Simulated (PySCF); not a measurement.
**CHF3 (trifluoromethane) at 4 levels**

We compute a comparison of 4 runs (MP2/cc-pV(D+d)Z, MP2/cc-pVDZ, MP2/cc-pV(T+d)Z, MP2/cc-pVTZ) of CHF3 (trifluoromethane). The job is set up through a Python script.

The calculation is run with PySCF 2.14.0.

**Experimental background.**

Trifluoromethane (CHF₃), free molecule: measured properties

The values refer to the CHF₃ molecule in the gas, except for one set of distances and angles taken in the dense fluid. The rotational constant perpendicular to the symmetry axis is 10348.74 MHz, from a compilation of rotational spectroscopy [11]. Reference works give the electric dipole moment as 1.651 D [10], 1.65 D [9] and 5.51 × 10⁻³⁰ C m [8], which are the same value within rounding.

For the geometry, an earlier gas-phase electron diffraction experiment, quoted in a later paper, gave C–F = 1.3284 ± 0.0031 Å, H–C = 1.091 ± 0.014 Å and an F–C–F angle of 108.58 ± 0.44° [6]. A compiled value of that angle is 108.6° [7].

The later paper itself combined neutron and hard X-ray diffraction on the fluid around its critical point, at tens of bar and between about 25 and 60 °C. It found C–F = 1.327 Å and H–C = 1.088 Å, with nonbonded distances of 2.153 Å for F···F and 1.995 Å for H···F [6]. Both bond lengths agree with the electron diffraction results within the uncertainties of the latter. The angles in the fluid, F–C–F = 108.4° and H–C–F = 111.0°, were not refined directly but derived from the maxima of the distance distributions [6]. The H–C–F angle is about half a degree wider than exact threefold symmetry would allow with that F–C–F angle, so the two are better not imposed together on a rigid model.

The compiled first ionisation energy is 13.86 eV [1]. X-ray photoelectron spectroscopy of the free molecule gives core-level binding energies of 299.1 ± 0.2 eV for C 1s, from work of 1970, and 694.1 ± 0.2 eV for F 1s [5]. The mean static polarisability, obtained from the dielectric constant, is 3.97 × 10⁻⁴⁰ C² m² J⁻¹ [8]; it includes the vibrational (atomic) contribution and is therefore larger than a purely electronic polarisability.

Two compiled standard enthalpies of formation of the gas, −697.51 kJ/mol [2] and −695.4 kJ/mol [4], differ by 2.1 kJ/mol. The CF₃ deformation ν₃ is listed at 697 cm⁻¹ [12], an old value but close to the modern one of roughly 700 cm⁻¹.

The remaining values are doubtful. An older compiled heat of formation, −164.5 kcal/mol [3], is some 7 to 9 kJ/mol less negative than the two above. The atomisation enthalpy from the same work, 444.6 kcal/mol [3], is tied to that heat of formation and is therefore likely to be about 2 kcal/mol too small. Zero-point energy, roughly 16 kcal/mol in this molecule, also lowers the atomisation enthalpy relative to a static electronic calculation. The C–F stretching mode ν₂ is listed at 1117 cm⁻¹ [12], an old value well below the modern one of roughly 1140 cm⁻¹, and is a poor reference for a computed frequency.

Sources

[1] a printed reference work, on gas-phase proton affinities and ionisation energies
[2] a printed reference work, on standard thermodynamic data of inorganic and organic substances
[3] a printed reference work, on atomization energies and formation heats of organic molecules
[4] a printed reference work, on standard thermodynamic properties of carbon compounds
[5] a printed reference work, on core-level binding energies of small gas molecules
[6] "The structure of fluid trifluoromethane and methylfluoride" (2000, arXiv:cond-mat/0006157)
[7] a printed reference work, on bond angles and electron pair repulsion in molecules
[8] a printed reference work, on molecular polarisabilities and hyperpolarisabilities of small molecules
[9] a printed reference work, on gas-phase electric dipole moments of small molecules
[10] a printed reference work, on electric dipole moments of small molecules
[11] a printed reference work, on rotational energy levels of symmetric rotor molecules
[12] a printed reference work, on photoelectron spectra of fluoromethanes and halogenated ethane

The runs below aren't set against these values.

**1. The structure to begin with**

CHF3: 5 atoms, total charge 0, spin state singlet. SMILES: `FC(F)F`. The coordinates come from a PBE0-D4/def2-TZVP relaxation.

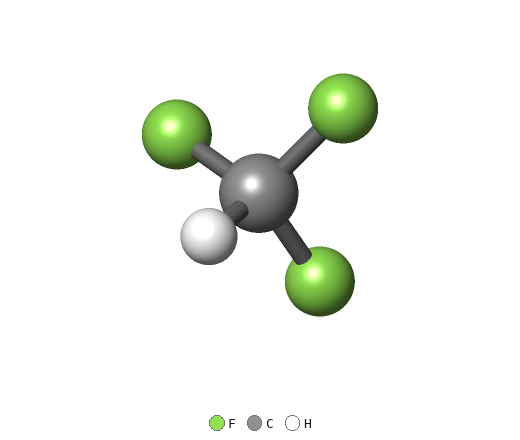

Viewed from a chosen angle; fluorine green, carbon grey, hydrogen white.

**2. The energy at MP2/cc-pV(D+d)Z (run 1)**

job.py

```python
from pyscf import gto, mp

mol = gto.Mole()
mol.atom = [
    ('F', (-0.668650, -0.329700, 1.079190)),
    ('C', (0.019500, 0.056360, 0.006820)),
    ('F', (1.047350, -0.773770, -0.157470)),
    ('F', (-0.772570, -0.035090, -1.059420)),
    ('H', (0.374370, 1.082210, 0.130870)),
]
mol.max_memory = 1860
mol.spin = 0
mol.charge = 0
mol.verbose = 3
mol.basis = 'cc-pv(d+d)z'
mol.build()

calc0 = mol.RHF()
calc0.conv_tol = 1e-10
calc0.kernel()
if not calc0.converged:
    calc0 = calc0.newton().run(calc0.mo_coeff, calc0.mo_occ)

pt = mp.MP2(calc0, frozen=4).run()
e_final = pt.e_tot
print('Final energy', e_final)
```

Started as:

```console
$ OMP_NUM_THREADS=1 python job.py
```

Output:

```text
converged SCF energy = -336.789606795485
E(RMP2) = -337.479402709654  E_corr = -0.689795914169315
E(SCS-RMP2) = -337.454981709584  E_corr = -0.665374914099592
Final energy -337.4794027096539
```

Run time: 1.3 s. Hardware: 1 thread of Arm Neoverse V1, shared host; peak memory 0.15 GiB.

**3. The energy at MP2/cc-pVDZ (run 2)**

job.py

```python
# FC(F)F
from pyscf import gto, mp

mol = gto.M(
    atom='''
F   -0.668650  -0.329700   1.079190
C    0.019500   0.056360   0.006820
F    1.047350  -0.773770  -0.157470
F   -0.772570  -0.035090  -1.059420
H    0.374370   1.082210   0.130870
''',
    spin=0,
    max_memory=1860,
    basis='cc-pvdz',
    verbose=3,
)

mf = mol.RHF()
mf.conv_tol = 1e-10
mf.kernel()
if not mf.converged:
    mf = mf.newton().run(mf.mo_coeff, mf.mo_occ)

pt = mp.MP2(mf, frozen=4).run()
e_final = pt.e_tot
print(f'total energy: {e_final:.8f} hartree')
```

Started as:

```console
$ OMP_NUM_THREADS=1 python job.py
```

Output:

```text
converged SCF energy = -336.789606795485
E(RMP2) = -337.479402709654  E_corr = -0.689795914169325
E(SCS-RMP2) = -337.454981709584  E_corr = -0.665374914099602
total energy: -337.47940271 hartree
```

Wall time 1.1 s (1 thread of Arm Neoverse V1, shared host); peak memory 0.14 GiB.

Run 3 isn't shown in full; the table further down has it.

**4. The energy at MP2/cc-pVTZ (run 4)**

geometry.xyz

```xyz
5
CHF3
F     -0.668650    -0.329700     1.079190
C      0.019500     0.056360     0.006820
F      1.047350    -0.773770    -0.157470
F     -0.772570    -0.035090    -1.059420
H      0.374370     1.082210     0.130870
```

input.py

```python
from pyscf import gto, scf, mp

mol = gto.M(
    atom='geometry.xyz',
    charge=0,
    basis='cc-pvtz',
    max_memory=1860,
    spin=0,
    verbose=3,
)

hf = scf.RHF(mol)
hf.conv_tol = 1e-10
hf.kernel()
if not hf.converged:
    hf = hf.newton().run(hf.mo_coeff, hf.mo_occ)

pt = mp.MP2(hf, frozen=4).run()
e_tot = pt.e_tot
print('E(%s) = %.9f' % ('MP2', e_tot))
```

Started as:

```console
$ OMP_NUM_THREADS=1 python input.py
```

Output:

```text
converged SCF energy = -336.90659884727
E(RMP2) = -337.818952204299  E_corr = -0.912353357028749
E(SCS-RMP2) = -337.794322644474  E_corr = -0.887723797203354
E(MP2) = -337.818952204
```

Wall time 6.3 s (1 thread of Arm Neoverse V1, shared host); peak memory 0.54 GiB.

**5. The series**

```
run            level  energy (Eh)  dipole moment (D) of the reference  HOMO energy (eV)  LUMO energy (eV)  wall time
  1  MP2/cc-pV(D+d)Z  -337.479403                                1.84            -16.08              5.25      1.3 s
  2      MP2/cc-pVDZ  -337.479403                                1.84            -16.08              5.25      1.1 s
  3  MP2/cc-pV(T+d)Z  -337.818952                                1.80            -16.18              4.19      6.6 s
  4      MP2/cc-pVTZ  -337.818952                                1.80            -16.18              4.19      6.3 s
```

**6. Results**

```
                                          quantity          value
                               run 4: total energy  -337.81895 Eh
       run 4: dipole moment (Hartree–Fock density)         1.80 D
        run 4: HOMO energy (Hartree–Fock orbitals)      -16.18 eV
        run 4: LUMO energy (Hartree–Fock orbitals)        4.19 eV
      run 4: HOMO–LUMO gap (Hartree–Fock orbitals)       20.37 eV
run 4: correlation energy (4 core orbitals frozen)     -912.4 mEh
```

In words: Over the runs the total energy spans 9.240 eV. All runs together took 15 s, the longest 6.6 s.
